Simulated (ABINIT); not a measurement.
# GaSb (F-43m) in ABINIT: a series of runs

One crystal, GaSb, is run at these levels: PBEsol, LDA; tasks: positron lifetime, phonons at a zone-boundary q, one-shot levels of the hybrid PBE0.

Everything below comes from runs of ABINIT 10.8.3 (patched build). Logs are shortened: lines on timing, memory, paths and dates and some standing lists are left out, and cuts for length are marked. The log counts tension as positive stress, the text compression.

**Experimental background.**

From a printed reference work, data compilation, for a bulk crystal of GaSb at 4.2 K: band gap 0.811 eV (direct).

The results are compared with them further down.

**1. Starting point**

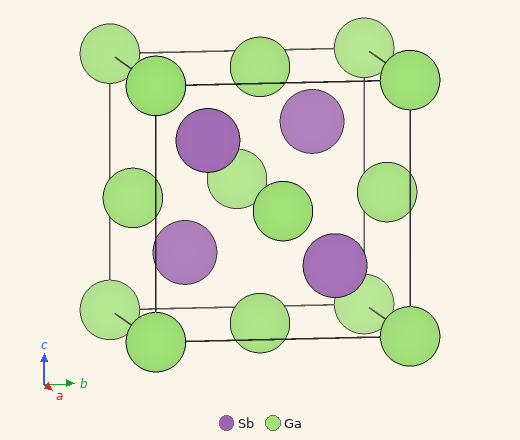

The structure, seen slightly off an axis (antimony purple, gallium green).

**2. Positron lifetime, PBEsol**

run.abi

```
# Datasets
ndtset 2

# Pseudopotentials
pp_dirpath "./"
pseudos "Sb.GGA_PBE-JTH.xml, Ga.GGA_PBE-JTH.xml"

# Structure
acell 3*1.0 Angstrom
rprim
     0.0000000000     3.0590000000     3.0590000000
     3.0590000000     0.0000000000     3.0590000000
     3.0590000000     3.0590000000     0.0000000000
ntypat 2
znucl 51 31
natom 2
typat 1 2
xred
            3/4            3/4            3/4
            0.0            0.0            0.0

# Plane-wave basis
ecut 12.0
pawecutdg 24.0

# Exchange and correlation
ixc -116133

# SCF cycle
nstep 80

# Output
iomode 3
prteig 0
prtebands 0
prtwf 0

# Dataset 1: electrons
kptopt1 1
ngkpt1 6 6 6
nshiftk1 1
shiftk1 0.0 0.0 0.0
nband1 18
occopt1 3
tsmear1 0.05 eV
tolvrs1 1.0e-10
prtden1 1

# Dataset 2: positron in the electrons' density
positron2 1
ixcpositron2 1
getden2 1
kptopt2 0
nkpt2 1
kpt2 0.0 0.0 0.0
nband2 1
occopt2 2
occ2 1.0
posocc2 1.0
toldfe2 1.0e-9
optforces2 0
optstress2 0
prtden2 0
```

Potentials or basis: JTH PAW PBE v2.0.

Started as:

```bash
$ abinit run.abi > log 2>&1
```

run.abo:

```text
.Version 10.8.3 of ABINIT
 DATASET    1 : space group F-4 3 m (#216); Bravais cF (face-center cubic)
================================================================================
 Values of the parameters that define the memory need for DATASET  1.
     intxc =       0    ionmov =       0      iscf =      17    lmnmax =      18
     lnmax =       6     mgfft =      27  mpssoang =       3    mqgrid =    3001
     natom =       2  nloc_mem =       2    nspden =       1   nspinor =       1
    nsppol =       1      nsym =      24    n1xccc =       1    ntypat =       2
    occopt =       3   xclevel =       2
       mpw =         777          nfft =       19683          nkpt =          16
 PAW method is used; the additional fine FFT grid is defined by:
   mgfftf=        40    nfftf =     64000
================================================================================
================================================================================

 DATASET    2 : space group F-4 3 m (#216); Bravais cF (face-center cubic)
================================================================================
 Values of the parameters that define the memory need for DATASET  2.
     intxc =       0    ionmov =       0      iscf =      17    lmnmax =      18
     lnmax =       6     mgfft =      27  mpssoang =       3    mqgrid =    3001
     natom =       2  nloc_mem =       2    nspden =       1   nspinor =       1
    nsppol =       1      nsym =      24    n1xccc =       1    ntypat =       2
    occopt =       2   xclevel =       2
       mpw =         375          nfft =       19683          nkpt =           1
 PAW method is used; the additional fine FFT grid is defined by:
   mgfftf=        40    nfftf =     64000
================================================================================
================================================================================

--------------------------------------------------------------------------------
------------- Echo of variables that govern the present computation ------------
--------------------------------------------------------------------------------
 -outvars: echo values of preprocessed input variables --------
            acell      1.8897261259E+00  1.8897261259E+00  1.8897261259E+00 Bohr
              amu      1.21753000E+02  6.97230000E+01
             ecut      1.20000000E+01 Hartree
           getden1          0
           getden2          1
              ixc     -116133
           jdtset        1    2
           kptopt1          1
           kptopt2          0
         kptrlatt        6    0    0      0    6    0      0    0    6
          kptrlen1     4.90506303E+01
          kptrlen2     3.00000000E+01
            natom           2
            nband1         18
            nband2          1
           ndtset           2
            ngfft          27      27      27
          ngfftdg          40      40      40
             nkpt1         16
             nkpt2          1
            nstep          80
             nsym          24
           ntypat           2
           occopt1          3
           occopt2          2
        optforces1          2
        optforces2          0
        optstress1          1
        optstress2          0
        pawecutdg      2.40000000E+01 Hartree
         positron1          0
         positron2          1
           prtden1          1
           prtden2          0
        prtebands           0
           prteig           0
            prtwf           0
            rprim      0.0000000000E+00  3.0590000000E+00  3.0590000000E+00
                       3.0590000000E+00  0.0000000000E+00  3.0590000000E+00
                       3.0590000000E+00  3.0590000000E+00  0.0000000000E+00
           shiftk1     0.00000000E+00  0.00000000E+00  0.00000000E+00
           shiftk2     5.00000000E-01  5.00000000E-01  5.00000000E-01
          spgroup         216
           toldfe1     0.00000000E+00 Hartree
           toldfe2     1.00000000E-09 Hartree
           tolvrs1     1.00000000E-10
           tolvrs2     0.00000000E+00
           tsmear1     1.83746611E-03 Hartree
           tsmear2     1.00000000E-02 Hartree
            typat      1  2
           useylm           1
           xangst      4.5885000000E+00  4.5885000000E+00  4.5885000000E+00
                       0.0000000000E+00  0.0000000000E+00  0.0000000000E+00
            xcart      8.6710083287E+00  8.6710083287E+00  8.6710083287E+00
                       0.0000000000E+00  0.0000000000E+00  0.0000000000E+00
             xred      7.5000000000E-01  7.5000000000E-01  7.5000000000E-01
                       0.0000000000E+00  0.0000000000E+00  0.0000000000E+00
            znucl       51.00000   31.00000

================================================================================

 chkinp: Checking input parameters for consistency, jdtset=   1.

 chkinp: Checking input parameters for consistency, jdtset=   2.

================================================================================
== DATASET  1 ==================================================================

--- !DatasetInfo
iteration_state: {dtset: 1, }
dimensions: {natom: 2, nkpt: 16, mband: 18, nsppol: 1, nspinor: 1, nspden: 1, mpw: 777, }
cutoff_energies: {ecut:  12.0, pawecutdg:  24.0, }
electrons: {nelect:   2.80000000E+01, charge:   0.00000000E+00, occopt:   3.00000000E+00, tsmear:   1.83746611E-03, }
meta: {optdriver: 0, ionmov: 0, optcell: 0, iscf: 17, paral_kgb: 0, }
...

 Real(R)+Recip(G) space primitive vectors, cartesian coordinates (Bohr,Bohr^-1):
 R(1)=  0.0000000  5.7806722  5.7806722  G(1)= -0.0864951  0.0864951  0.0864951
 R(2)=  5.7806722  0.0000000  5.7806722  G(2)=  0.0864951 -0.0864951  0.0864951
[... 303 lines left out ...]
 ETOT 48  -162.10645520731    -1.098E-09 1.411E-08 8.613E-11
 ETOT 49  -162.10645520806    -7.513E-10 5.732E-08 1.121E-10
 ETOT 50  -162.10645520858    -5.144E-10 6.631E-09 7.495E-10

 At SCF step   50, etot is converged :
  for the second time, diff in etot=  5.144E-10 < toldfe=  1.000E-09

--- !ResultsGS
iteration_state: {dtset: 2, }
comment   : Summary of ground state results
lattice_vectors:
- [  0.0000000,   5.7806722,   5.7806722, ]
- [  5.7806722,   0.0000000,   5.7806722, ]
- [  5.7806722,   5.7806722,   0.0000000, ]
lattice_lengths: [   8.17511,    8.17511,    8.17511, ]
lattice_angles: [ 60.000,  60.000,  60.000, ] # degrees, (23, 13, 12)
lattice_volume:   3.8633587E+02
convergence: {deltae: -5.144E-10, res2:  7.495E-10, residm:  6.631E-09, diffor:  0.000E+00, }
etotal    :  -1.62106455E+02
entropy   :   0.00000000E+00
fermie    :  -4.27462843E-01
cartesian_stress_tensor: null
pressure_GPa: null
xred      :
- [  7.5000E-01,   7.5000E-01,   7.5000E-01, Sb]
- [  0.0000E+00,   0.0000E+00,   0.0000E+00, Ga]
cartesian_forces: null
force_length_stats: {min: null, max: null, mean: null, }
...

 Integrated electronic density in atomic spheres:
 ------------------------------------------------
 Atom  Sphere_radius  Integrated_density
    1        2.40089          0.02948721
    2        2.10359          0.01504395

--------------------------------------------------------------------------------
 Results for electron-positron annihilation:

2 computations of positron lifetime have been performed (with different enhancement factors).

########## Lifetime computation 1

 # Zero-positron density limit of Arponen and Pajanne provided by Boronski & Nieminen
   Ref.: Boronski and R.M. Nieminen, Phys. Rev. B 34, 3820 (1986)
 # Enhancement factor of Boronski & Nieminen
   Ref.: Boronski and R.M. Nieminen, Phys. Rev. B 34, 3820 (1986)

 Positron lifetime                         (ps)   =  3.20960114E+02
 Positron lifetime with IPM for core elec. (ps)   =  3.23405548E+02
 Annihilation rate                         (ns-1) =  3.11565194E+00
 Annihilation rate with IPM for core elec. (ns-1) =  3.09209291E+00

 Annihilation rate core/valence decomposition:
   Core    contribution to ann.rate          (ns-1) =  1.34275561E-01
   Valence contribution to ann.rate          (ns-1) =  2.98137638E+00
   Core    contribution to ann.rate with IPM (ns-1) =  1.02642617E-01
   Valence contribution to ann.rate with IPM (ns-1) =  2.98945029E+00

 Annihilation rate PAW decomposition:
   Plane-wave contribution to ann.rate          (ns-1) =  2.95764614E+00
   Plane-wave valence contribution to ann.rate  (ns-1) =  2.94221166E+00
   On-site core contribution to ann.rate        (ns-1) =  1.18841081E-01
   On-site valence contribution to ann.rate     (ns-1) =  3.91647171E-02
   Plane-wave contribution to ann.rate with IPM (ns-1) =  2.95139031E+00
   Plane-wave core contrb. to ann.rate with IPM (ns-1) =  5.11429371E-03

########## Lifetime computation 2

 # Zero-positron density limit of Arponen and Pajanne provided by Boronski & Nieminen
   Ref.: Boronski and R.M. Nieminen, Phys. Rev. B 34, 3820 (1986)
 # Enhancement factor of Boronski & Nieminen IN THE RPA LIMIT
   Ref.: Boronski and R.M. Nieminen, Phys. Rev. B 34, 3820 (1986)

 Positron lifetime                         (ps)   =  2.57119844E+02
 Positron lifetime with IPM for core elec. (ps)   =  2.58683322E+02
 Annihilation rate                         (ns-1) =  3.88923696E+00
 Annihilation rate with IPM for core elec. (ns-1) =  3.86573048E+00

 Annihilation rate core/valence decomposition:
   Core    contribution to ann.rate          (ns-1) =  1.34385514E-01
   Valence contribution to ann.rate          (ns-1) =  3.75485145E+00
   Core    contribution to ann.rate with IPM (ns-1) =  1.02642617E-01
   Valence contribution to ann.rate with IPM (ns-1) =  3.76308786E+00

 Annihilation rate PAW decomposition:
   Plane-wave contribution to ann.rate          (ns-1) =  3.73132403E+00
   Plane-wave valence contribution to ann.rate  (ns-1) =  3.71576792E+00
   On-site core contribution to ann.rate        (ns-1) =  1.18829400E-01
   On-site valence contribution to ann.rate     (ns-1) =  3.90835296E-02
   Plane-wave contribution to ann.rate with IPM (ns-1) =  3.72513151E+00
   Plane-wave core contrb. to ann.rate with IPM (ns-1) =  5.11429371E-03

      (*) IPM=Independent particle Model

================================================================================

 ----iterations are completed or convergence reached----

 Mean square residual over all n,k,spin=   66.311E-10; max=  66.311E-10
 reduced coordinates (array xred) for    2 atoms
       0.750000000000      0.750000000000      0.750000000000
       0.000000000000      0.000000000000      0.000000000000
 rms dE/dt=  0.0000E+00; max dE/dt=  0.0000E+00; dE/dt below (all hartree)
    1       0.000000000000      0.000000000000      0.000000000000
    2       0.000000000000      0.000000000000      0.000000000000

 cartesian coordinates (angstrom) at end:
    1      4.58850000000000     4.58850000000000     4.58850000000000
    2      0.00000000000000     0.00000000000000     0.00000000000000
 length scales=  1.889726125908  1.889726125908  1.889726125908 bohr
              =  1.000000000000  1.000000000000  1.000000000000 angstroms
 Fermi (or HOMO) energy (hartree) =  -0.42746   Average Vxc (hartree)=  -0.30601
 Eigenvalues (hartree) for nkpt=   1  k points:
 kpt#   1, nband=  1, wtk=  1.00000, kpt=  0.0000  0.0000  0.0000 (reduced coord)
  -0.42746

--- !EnergyTerms
iteration_state     : {dtset: 2, }
comment             : Components of total free energy in Hartree
kinetic             :  8.96305576686752E-02
local_psp           : -1.16045914185121E+00
PAW spherical_terms : -6.45571749551316E-03
positronic          : -1.07728430167804E+00
electronic          : -1.61678992365143E+02
electron_positron_interaction:  6.49820473379032E-01
total_energy        : -1.62106456193442E+02
total_energy_eV     : -4.41114139244694E+03
...

--- !EnergyTermsDC
iteration_state     : {dtset: 2, }
comment             : '"Double-counting" decomposition of free energy'
band_energy         : -4.27462843434711E-01
PAW spherical_terms :  0.00000000000000E+00
electron_positron_dc: -6.49820473379396E-01
positronic          : -1.07728331681411E+00
electronic          : -1.61678992365143E+02
electron_positron_interaction:  6.49820473379032E-01
total_energy_dc     : -1.62106455208578E+02
total_energy_dc_eV  : -4.41114136564743E+03
...

== END DATASET(S) ==============================================================
================================================================================

 -outvars: echo values of variables after computation  --------
            acell      1.8897261259E+00  1.8897261259E+00  1.8897261259E+00 Bohr
           etotal1    -1.6167899237E+02
           etotal2    -1.6210645521E+02
            fcart1    -0.0000000000E+00 -0.0000000000E+00 -0.0000000000E+00
                      -0.0000000000E+00 -0.0000000000E+00 -0.0000000000E+00
            fcart2     9.9999999999E+99  9.9999999999E+99  9.9999999999E+99
                       9.9999999999E+99  9.9999999999E+99  9.9999999999E+99
            rprim      0.0000000000E+00  3.0590000000E+00  3.0590000000E+00
                       3.0590000000E+00  0.0000000000E+00  3.0590000000E+00
                       3.0590000000E+00  3.0590000000E+00  0.0000000000E+00
           strten1     6.9616007690E-05  6.9616007690E-05  6.9616007690E-05
                       0.0000000000E+00  0.0000000000E+00  0.0000000000E+00
           strten2     9.9999999999E+99  9.9999999999E+99  9.9999999999E+99
                       9.9999999999E+99  9.9999999999E+99  9.9999999999E+99
           xangst      4.5885000000E+00  4.5885000000E+00  4.5885000000E+00
                       0.0000000000E+00  0.0000000000E+00  0.0000000000E+00
             xred      7.5000000000E-01  7.5000000000E-01  7.5000000000E-01
                       0.0000000000E+00  0.0000000000E+00  0.0000000000E+00
 Calculation completed.
```

Wall time 13 s (1 thread of Arm Neoverse V1, shared host); peak memory 0.08 GiB.

Results:

| Item | Value |
| --- | --- |
| Free energy | -4399.5095 eV |
| Band gap on the k mesh | none (metal or under the smearing width) |
| Positron lifetime, one positron a cell | 321 ps |
| Positron lifetime, core in the independent-particle model | 259 ps |
| Positron lifetime | 257 ps |

Caveat: the PAW basis is incomplete for the positron; the cutoff is too short for stress, so the log's stress isn't used; the PAW data sets were made with another functional, which shifts forces and pressure a little. The run has no spin-orbit coupling, so splittings on Sb are missing.

(Part 1 of 2 ends here.)
